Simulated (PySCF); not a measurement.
# C₃H₂O: excited-state relaxation

Wanted: excited-state relaxation for C₃H₂O (`C#CC=O`).

Programs: PySCF 2.14.0, with routines of our own; each step states its level. All values are computed. Atoms count from 0.

**Experimental background.**

Propynal (HC≡C–CHO), free molecule: measured structure, rotational constants and dipole moment

Rotational spectroscopy gives the most precise data. A least-squares fit to Fourier-transform microwave and millimetre-wave lines of the main isotopologue in the gas phase, new lines being combined with literature ones, yields A = 68035.25798 ± 0.00032 MHz, B = 4826.223741 ± 0.000022 MHz and C = 4499.591856 ± 0.000023 MHz (S reduction, Iʳ representation) [2]. An earlier fit tabulated beside it differs by about 1 kHz in A and 0.1 kHz in B and C [2]. The constants belong to the ground vibrational state, and zero-point motion changes them by far more than these uncertainties, so constants computed from an equilibrium geometry need a vibrational correction before comparison.

Electron diffraction on the gas, analysed together with microwave data, gives the individual bond lengths and angles. A reference work lists these thermal-average (r_g) distances from a 1972 study: C≡C 1.211 ± 0.006 Å, C=O 1.214 ± 0.005 Å, C–C 1.4527 ± 0.0023 Å, acetylenic C–H 1.085 ± 0.007 Å and aldehyde C–H 1.130 ± 0.006 Å [1]. The C≡C and C=O lengths differ by less than their uncertainties, whereas the aldehyde C–H bond is clearly longer than the acetylenic one.

The angles from the same study refer to the zero-point average structure: C–C=O is 124.2 ± 0.2°, O=C–H 122.1 ± 0.8° and C≡C–C 178.6 ± 0.3° [1]. The chain is thus slightly bent, with the triple bond anti to C=O [1]. Because distances and angles are averaged differently, they do not form a single consistent geometry.

For the total electric dipole moment, a reference work gives 2.47 D [3], slightly above the usual value of about 2.4 D.

Sources

[1] a printed reference work, on gas-phase structures of small organic molecules
[2] "High Spectral Resolution Observations of Propynal (HCCCHO) towards TMC-1 from the GOTHAM Large Program on the Green Bank Telescope" (2024, arXiv:2409.16435)
[3] a printed reference work, on electric dipole moments of carbon-containing molecules

This is context; the session makes no direct comparison.

## 1. The starting structure

6 atoms, charge 0, multiplicity 1; geometry from: GFN2-xTB.

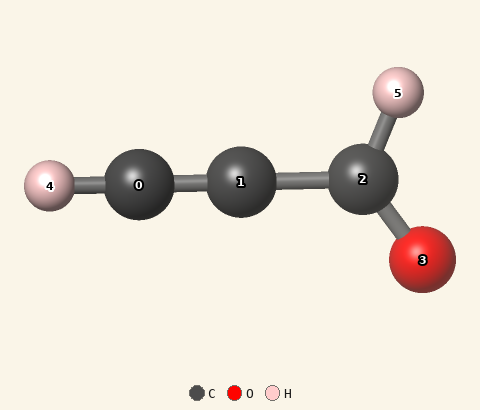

The starting geometry (carbon dark grey, oxygen red, hydrogen pink).

## 2. Relaxing the molecule at PBE/def2-TZVP

What the job is given:

```
{"job": {"xc": "PBE", "basis": "def2-TZVP", "grid": 1, "kind": "geom"}, "charge": 0, "multiplicity": 1}
C      1.448436    -0.097381     0.473883
C      0.308594    -0.027579     0.099541
C     -1.048884     0.054215    -0.344615
O     -1.850299    -0.838863    -0.309865
H      2.446659    -0.148110     0.799085
H     -1.301383     1.059709    -0.739602
```

On the command line:

```console
> OMP_NUM_THREADS=1 python excited_run.py task.json out
```

This one command runs all jobs of the session in turn.

The program printed:

```text
step   0  E = -190.49895174  max force = 0.022332
step   1  E = -190.50046125  max force = 0.003659
step   2  E = -190.50043443  max force = 0.002198
step   3  E = -190.50047263  max force = 0.000670
step   4  E = -190.50047667  max force = 0.000392
optimisation converged
```

Run time: 18 s. Hardware: 1 thread of Arm Neoverse V1, shared host; peak memory 0.44 GiB.

Step by step:

```
step  energy from step 0 (eV)  largest force component (eV/Å)
   0                   0.0000                          1.1484
   1                  -0.0411                          0.1882
   2                  -0.0403                          0.1130
   3                  -0.0414                          0.0345
   4                  -0.0415                          0.0202
```

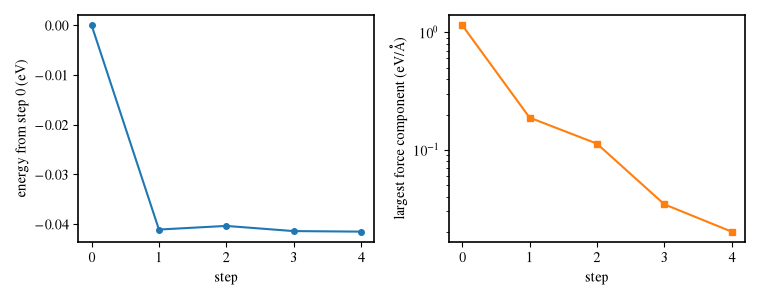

Energy and largest force along the relaxation.

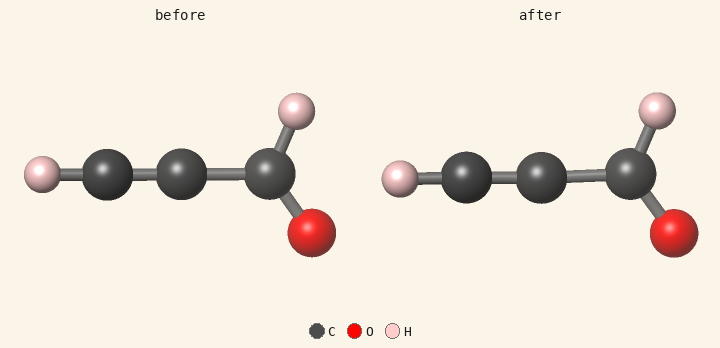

The geometry before (left) and after (right).

Close pairs (by a distance rule), those that changed most:

```
 bond  before (Å)  after (Å)  change (Å)
C0–H4       1.051      1.072      +0.021
C2–O3       1.200      1.218      +0.018
C1–C2       1.431      1.445      +0.014
C0–C1       1.202      1.215      +0.013
C2–H5       1.109      1.117      +0.007
```

The next job starts from the end point, and lists it.

```
                         at the end point                 value
  point group (found at 0.08 Å tolerance)                    Cs
rotational constants (GHz, main isotopes)  67.899, 4.786, 4.471
                        dipole moment (D)                  2.88
```

## 3. Excited-state relaxation: TDDFT PBE/def2-TZVP

What the job is given:

```
{"job": {"kind": "xopt", "state": "S1", "method": "TDDFT", "freq": true, "xc": "PBE", "basis": "def2-TZVP", "grid": 1}, "charge": 0, "multiplicity": 1}
C      1.420818    -0.189757     0.492482
C      0.268762    -0.131253     0.112300
C     -1.090799     0.004268    -0.357320
O     -1.914611    -0.892921    -0.331501
H      2.433758    -0.268216     0.834756
H     -1.341069     1.018207    -0.752390
```

With the program's defaults for keys left out, this is: TDDFT PBE/def2-TZVP excited-state geometry optimisation, gas phase.

The program printed:

```text
final grid: 25664 points
cycle   1  E = -190.3539389286  dE =  5.535e-01  |g| = 8.590e-01  |ddm| = 2.359e+00
cycle   2  E = -189.0034402552  dE =  1.350e+00  |g| = 2.533e+00  |ddm| = 1.955e+01
cycle   3  E = -190.4526006474  dE = -1.449e+00  |g| = 4.012e-01  |ddm| = 1.862e+01
cycle   4  E = -190.4754378565  dE = -2.284e-02  |g| = 3.030e-01  |ddm| = 6.842e-01
cycle   5  E = -190.4896675297  dE = -1.423e-02  |g| = 2.090e-01  |ddm| = 4.110e-01
cycle   6  E = -190.5002628498  dE = -1.060e-02  |g| = 2.869e-02  |ddm| = 1.633e-01
cycle   7  E = -190.5004617252  dE = -1.989e-04  |g| = 7.502e-03  |ddm| = 3.286e-02
cycle   8  E = -190.5004761522  dE = -1.443e-05  |g| = 1.418e-03  |ddm| = 2.572e-02
cycle   9  E = -190.5004766484  dE = -4.963e-07  |g| = 2.892e-04  |ddm| = 5.093e-03
cycle  10  E = -190.5004766716  dE = -2.321e-08  |g| = 5.567e-05  |ddm| = 8.355e-04
cycle  11  E = -190.5004766725  dE = -8.279e-10  |g| = 9.378e-06  |ddm| = 7.580e-05
converged SCF energy = -190.5004766725

vertical S1 at the ground-state geometry: 3.3867 eV
step    E(state)/Eh    max force   excitation/eV  root
  0    -190.36957045   0.154678     3.5305      1
  1    -190.38887924   0.020562     2.5430      1
  2    -190.39055667   0.013903     2.4363      1
  3    -190.39190373   0.009228     2.4933      1
  4    -190.39237314   0.006492     2.4772      1
  5    -190.39264467   0.004251     2.4474      1
  6    -190.39270918   0.001899     2.4545      1
  7    -190.39274710   0.002182     2.4480      1
  8    -190.39285484   0.011566     2.3101      1
  9    -190.39304393   0.004166     2.3821      1
 10    -190.39321252   0.003462     2.3471      1
 11    -190.39269753   0.005783     2.0881      1
 12    -190.39346315   0.000969     2.2334      1
 13    -190.39348415   0.000631     2.2718      1
 14    -190.39349206   0.000141     2.2576      1
optimisation converged
vertical emission 2.2576 eV, adiabatic 2.9112 eV, Stokes shift 1.1291 eV, reorganisation 0.4755 (excited) and 0.6536 eV (ground)
in n-hexane: absorption 3.4373 eV (f = 0.0001, root 1), emission 2.3319 eV (f = 0.0001, root 1)
in acetonitrile: absorption 3.5358 eV (f = 0.0001, root 1), emission 2.4641 eV (f = 0.0002, root 1)
zero-point change -0.0773 eV, 0-0 energy 2.8339 eV
frequencies of the excited state (cm-1): 207 314 456 528 634 690 957 1124 1444 2035 2834 3267
```

Run time: 6.6 min. Hardware: 1 thread of Arm Neoverse V1, shared host; peak memory 0.57 GiB.

Key values:

```
                 quantity    value
  vertical absorption, S1  3.39 eV
     adiabatic energy, S1  2.91 eV
    vertical emission, S1  2.26 eV
         Stokes shift, S1  1.13 eV
geometry moved (RMSD), S1  0.167 Å
```

Bonds of the start that changed most:

```
 bond  start (Å)  end (Å)
C1–C2      1.445    1.352
C2–O3      1.218    1.298
C0–C1      1.215    1.250
C0–H4      1.072    1.079
C2–H5      1.117    1.116
```

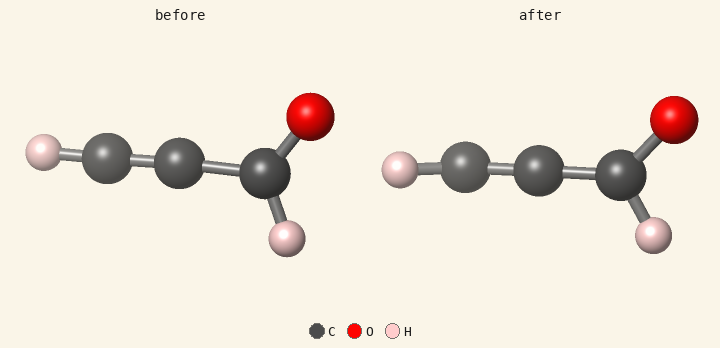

Before and after.

## 4. Excited-state relaxation: UKS PBE/def2-TZVP

What the job is given:

```
{"job": {"kind": "xopt", "state": "T1", "method": "UKS", "freq": true, "xc": "PBE", "basis": "def2-TZVP", "grid": 1}, "charge": 0, "multiplicity": 1}
C      1.420818    -0.189757     0.492482
C      0.268762    -0.131253     0.112300
C     -1.090799     0.004268    -0.357320
O     -1.914611    -0.892921    -0.331501
H      2.433758    -0.268216     0.834756
H     -1.341069     1.018207    -0.752390
```

Level: UKS PBE/def2-TZVP excited-state geometry optimisation, gas phase.

The program printed:

```text
final grid: 25664 points
cycle   1  E = -190.3539389286  dE =  5.535e-01  |g| = 8.590e-01  |ddm| = 2.359e+00
cycle   2  E = -189.0034402552  dE =  1.350e+00  |g| = 2.533e+00  |ddm| = 1.955e+01
cycle   3  E = -190.4526006474  dE = -1.449e+00  |g| = 4.012e-01  |ddm| = 1.862e+01
cycle   4  E = -190.4754378565  dE = -2.284e-02  |g| = 3.030e-01  |ddm| = 6.842e-01
cycle   5  E = -190.4896675297  dE = -1.423e-02  |g| = 2.090e-01  |ddm| = 4.110e-01
cycle   6  E = -190.5002628498  dE = -1.060e-02  |g| = 2.869e-02  |ddm| = 1.633e-01
cycle   7  E = -190.5004617252  dE = -1.989e-04  |g| = 7.502e-03  |ddm| = 3.286e-02
cycle   8  E = -190.5004761522  dE = -1.443e-05  |g| = 1.418e-03  |ddm| = 2.572e-02
cycle   9  E = -190.5004766484  dE = -4.963e-07  |g| = 2.892e-04  |ddm| = 5.093e-03
cycle  10  E = -190.5004766716  dE = -2.321e-08  |g| = 5.567e-05  |ddm| = 8.355e-04
cycle  11  E = -190.5004766725  dE = -8.279e-10  |g| = 9.378e-06  |ddm| = 7.580e-05
converged SCF energy = -190.5004766725

vertical T1 at the ground-state geometry: 3.1356 eV
step    E(state)/Eh    max force   <S^2>
  0    -190.37916028   0.129947    2.0064
  1    -190.39437728   0.019313    2.0096
  2    -190.39750335   0.014165    2.0094
  3    -190.39757597   0.012035    2.0111
  4    -190.39942348   0.004643    2.0105
  5    -190.39952906   0.001805    2.0105
  6    -190.39958134   0.001872    2.0107
  7    -190.39961269   0.001110    2.0109
  8    -190.39962682   0.000370    2.0110
optimisation converged
vertical emission 2.2623 eV, adiabatic 2.7443 eV, Stokes shift 0.8734 eV, reorganisation 0.3913 (excited) and 0.4820 eV (ground)
zero-point change -0.1029 eV, 0-0 energy 2.6414 eV
frequencies of the excited state (cm-1): 69 177 381 407 490 667 1040 1134 1307 1947 3073 3386
```

It took 3.6 min on 1 thread of Arm Neoverse V1, shared host; peak memory 0.45 GiB.

Key values:

```
                                     quantity    value
vertical gap at the ground-state geometry, T1  3.14 eV
                         adiabatic energy, T1  2.74 eV
     vertical gap at the relaxed geometry, T1  2.26 eV
               difference of the two gaps, T1  0.87 eV
                    geometry moved (RMSD), T1  0.165 Å
```

Bonds of the start that changed most:

```
 bond  start (Å)  end (Å)
C2–O3      1.218    1.322
C1–C2      1.445    1.378
C0–C1      1.215    1.238
C2–H5      1.117    1.094
C0–H4      1.072    1.071
```

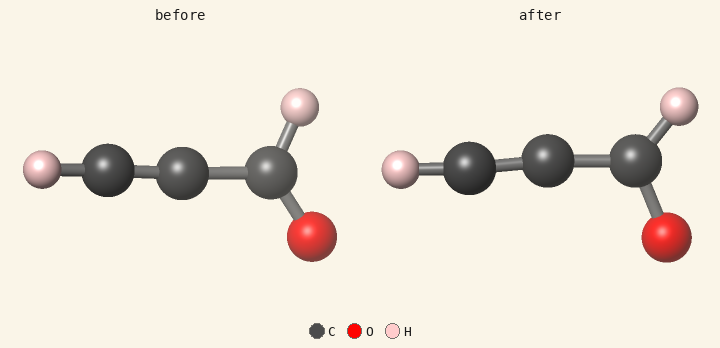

Before and after.

## 5. Summary of results

```
                                                                 quantity                  value
                                                              point group                     Cs
                                     rotational constants (main isotopes)  67.90, 4.79, 4.47 GHz
                    vertical absorption, S1 (step 3, TDDFT PBE/def2-TZVP)                3.39 eV
                       adiabatic energy, S1 (step 3, TDDFT PBE/def2-TZVP)                2.91 eV
                      vertical emission, S1 (step 3, TDDFT PBE/def2-TZVP)                2.26 eV
                           Stokes shift, S1 (step 3, TDDFT PBE/def2-TZVP)                1.13 eV
vertical gap at the ground-state geometry, T1 (step 4, UKS PBE/def2-TZVP)                3.14 eV
                         adiabatic energy, T1 (step 4, UKS PBE/def2-TZVP)                2.74 eV
     vertical gap at the relaxed geometry, T1 (step 4, UKS PBE/def2-TZVP)                2.26 eV
               difference of the two gaps, T1 (step 4, UKS PBE/def2-TZVP)                0.87 eV
```

**Reading.** Over 4 steps the energy fell by 0.041 eV; of the close pairs, C0–H4 changed most, 1.051 to 1.072 Å. In step 3 (excited-state relaxation), among the bonds C1–C2 changes most, from 1.445 to 1.352 Å. In step 4 (excited-state relaxation), among the bonds C2–O3 changes most, from 1.218 to 1.322 Å. ΔSCF (UKS) and response values aren't on one footing and may follow different states, so their differences aren't method errors alone, and singlets and triplets from the two don't rank.
